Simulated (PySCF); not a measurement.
**NF3 (nitrogen trifluoride): CCSDT/STO-6G**

Aim: the vertical ionisation energy of NF3 (nitrogen trifluoride) at CCSDT/STO-6G, from 2 runs. 

The results are computed with PySCF 2.14.0.

6 further runs of the same task are left out: 6 set aside as unsound or not needed.

**Experimental background.**

NF₃ is a trigonal pyramid with three equivalent N–F single bonds and a lone pair on nitrogen. Reference works give the bond length as 1.371 Å [4], 1.37 Å [5] and 1.36 ± 0.02 Å [6], and the F–N–F angle as 102.1° [5], 102.3° [7] and 102.5 ± 1.5° [6]. These compiled geometries are a guide rather than a fine test.

The compiled rotational constants are more precise: B₀ = 0.356282 cm⁻¹ for the ¹⁴N species [9], and 10680.96 MHz perpendicular to the symmetry axis, from rotational spectroscopy [10]. After conversion of units they agree to about one part in 10⁵. A bond length of 1.371 Å with an angle of 102.1° reproduces them to about 0.1%, whereas 1.36 Å with 102.5° gives a constant more than 1% too large, though still within the uncertainty of that bond length.

Two compiled fundamentals belong to the N–F stretches: ν₁, the symmetric one, at 1032 cm⁻¹ and ν₃, the degenerate one, at 905 cm⁻¹ [13].

The mean N–F bond energy is compiled as 66.7 kcal/mol [8]. Removing the first fluorine, NF₃ → NF₂ + F, takes 58.4 ± 4.4 kcal/mol [3], a different quantity. This was derived through a thermochemical cycle from the N₂F₄ dissociation enthalpy, measured by mass spectrometry, and literature formation enthalpies, among them −29.7 ± 1.8 kcal/mol for NF₃, quoted from earlier work [3].

For the formation enthalpy of the gas, reference works give a standard value of −132.1 kJ/mol [1], about −32 kcal/mol, and −30.06 ± 0.3 kcal/mol for the ideal gas at 0 K [2]. The gap between these two has the sign and rough size expected for warming from 0 K to room temperature. Putting the standard value into the cycle would raise the first dissociation energy by about 2 kcal/mol, well inside its uncertainty.

A static calculation should give harmonic stretching wavenumbers roughly 20 cm⁻¹ above the fundamentals, an equilibrium rotational constant slightly above B₀, and an atomisation energy larger by the zero-point energy, roughly 6 kcal/mol.

The compiled dipole moments are small and close together: 0.23 D [5], 0.235 D [11] and 0.24 D [12]. Reference works also give a ¹⁴N quadrupole coupling with a magnitude of 7.07 MHz in the gas [14] (the constant along the symmetry axis is negative) and an average ground-state dipole polarizability of 3.62 × 10⁻²⁴ cm³ [15]. The latter is a static value that likely includes a vibrational part, so a purely electronic polarizability should come out clearly lower. The compiled first ionisation energy, 13.2 eV [16], is an old value; the modern one is near 13 eV.

Sources

[1] a printed reference work, on standard thermodynamic data of inorganic substances
[2] a printed reference work, on enthalpies of formation of small gas molecules
[3] "Mass Spectrometric Study of NF2, NF3, N2F2, and N2F4" (1961, doi:10.6028/jres.065A.041)
[4] a printed reference work, on bond lengths, covalent radii and electronegativity differences
[5] a printed reference work, on dipole moments and bond data of small molecules
[6] a printed reference work, on bond lengths and angles of inorganic molecules
[7] a printed reference work, on bond angles and electron pair repulsion in molecules
[8] a printed reference work, on polar covalence and bond energies of gaseous halides
[9] a printed reference work, on rotational constants and geometries of four-atomic molecules
[10] a printed reference work, on rotational energy levels of symmetric rotor molecules
[11] a printed reference work, on permittivity and dipole moments of gases
[12] a printed reference work, on molecular shape and dipole moments of molecules
[13] a printed reference work, on rotational constants, vibrational frequencies and rotation barriers of molecules
[14] a printed reference work, on nuclear quadrupole resonance of inorganic compounds
[15] a printed reference work, on average electric dipole polarizabilities of molecules
[16] a printed reference work, on ionisation energies of atoms and small molecules

This is context; the session makes no direct comparison.

### 1 The molecule

NF3 has 4 atoms, charge 0, and is taken as a singlet. As SMILES, `FN(F)F`. Geometry: relaxed at GFN2-xTB.

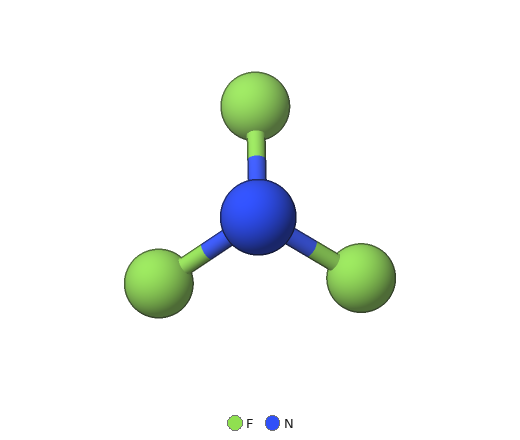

The structure, seen from a chosen angle (fluorine green, nitrogen blue).

### 2 A single-point energy at CCSDT/STO-6G

input.py reads:

```python
# FN(F)F
from pyscf import gto, scf, cc

mol = gto.M(
    atom='F 0.623050 -0.000560 1.070480; N 0.341300 -0.071640 -0.257040; F -0.635810 -1.014280 -0.318110; F -0.328540 1.086490 -0.495330',
    basis='sto-6g',
    verbose=3,
    max_memory=1860,
    charge=0,
)

myscf = scf.RHF(mol)
myscf.conv_tol = 1e-10
myscf.kernel()
if not myscf.converged:
    myscf = myscf.newton().run(myscf.mo_coeff, myscf.mo_occ)

mycc = cc.CCSDT(myscf, frozen=4)
mycc.kernel()
energy = mycc.e_tot
print('E(%s) = %.9f' % ('CCSDT', energy))
```

On the command line:

```sh
$ OMP_NUM_THREADS=1 python input.py
```

Log:

```text
converged SCF energy = -351.047712898317
_make_eris_incore_RCCSDT

WARN: A large `blksize` is being used, which may cause large memory consumption
      for storing contraction intermediates. If memory is sufficient, consider using
      `pyscf.cc.rccsdt_highm.RCCSDT` instead.

RCCSDT converged
E(RCCSDT) = -351.1932309037135   E_corr = -0.1455180053961513
E_corr(same-spin) = -0.013948744854632
E_corr(oppo-spin) = -0.131569260541519
E(CCSDT) = -351.193230904
```

It took 2.8 s on 1 thread of Intel Xeon Platinum 8375C at 2.90GHz (Ice Lake), shared host; peak memory 0.11 GiB.

### 3 The doublet cation at the same level

job.py reads:

```python
from pyscf import gto, scf, cc

system = gto.M(
    atom=[
    ('F', (0.623050, -0.000560, 1.070480)),
    ('N', (0.341300, -0.071640, -0.257040)),
    ('F', (-0.635810, -1.014280, -0.318110)),
    ('F', (-0.328540, 1.086490, -0.495330)),
],
    verbose=3,
    basis='sto-6g',
    charge=1,
    spin=1,
    max_memory=1860,
)

hf = scf.UHF(system)
hf.conv_tol = 1e-10
hf.kernel()
if not hf.converged:
    hf = hf.newton().run(hf.mo_coeff, hf.mo_occ)

mycc = cc.CCSDT(hf, frozen=4)
mycc.kernel()
etot = mycc.e_tot
print('Final energy', etot)
```

On the command line:

```sh
$ OMP_NUM_THREADS=1 python job.py
```

Log:

```text
converged SCF energy = -350.681569353808  <S^2> = 0.79289816  2S+1 = 2.0424477
_make_eris_incore_UCCSDT

WARN: A large `blksize_v_aaa` is being used, which may cause large memory consumption
      for storing contraction intermediates. If memory is sufficient, consider using
      `pyscf.cc.uccsdt_highm.UCCSDT` instead.

WARN: A large `blksize_v_aab` is being used, which may cause large memory consumption
      for storing contraction intermediates. If memory is sufficient, consider using
      `pyscf.cc.uccsdt_highm.UCCSDT` instead.

UCCSDT converged
E(UCCSDT) = -350.8771932575227   E_corr = -0.1956239037146732
E_corr(same-spin) = -0.0364571432326358
E_corr(oppo-spin) = -0.159166760482037
Final energy -350.8771932575227
```

Wall time 5.1 s (1 thread of Intel Xeon Platinum 8375C at 2.90GHz (Ice Lake), shared host); peak memory 0.11 GiB.

### 4 What came out

Level: CCSDT/STO-6G, 4 core orbitals frozen.

```
                                                                  quantity          value
                                                 singlet NF3: total energy  -351.19323 Eh
                         singlet NF3: dipole moment (Hartree–Fock density)         0.40 D
                          singlet NF3: HOMO energy (Hartree–Fock orbitals)      -10.83 eV
                          singlet NF3: LUMO energy (Hartree–Fock orbitals)       12.47 eV
                        singlet NF3: HOMO–LUMO gap (Hartree–Fock orbitals)       23.29 eV
                  singlet NF3: correlation energy (4 core orbitals frozen)     -145.5 mEh
                                                singlet NF3: T1 diagnostic          0.012
                                              doublet cation: total energy  -350.87719 Eh
doublet cation: HOMO energy (Hartree–Fock orbitals) (highest over α and β)      -24.09 eV
 doublet cation: LUMO energy (Hartree–Fock orbitals) (lowest over α and β)       -8.87 eV
               doublet cation: correlation energy (4 core orbitals frozen)     -195.6 mEh
                         doublet cation: ⟨S²⟩ of the reference determinant          0.793
                                             doublet cation: T1 diagnostic          0.031
                        vertical ionisation energy (to the doublet cation)       8.600 eV
```

In words: The vertical ionisation energy comes to 8.60 eV (198 kcal/mol). In a minimal basis such a difference can be off by several eV, whatever the method. Mulliken charges (doublet cation) of the mean-field density run from +0.18 on F1 to +0.46 on N2.
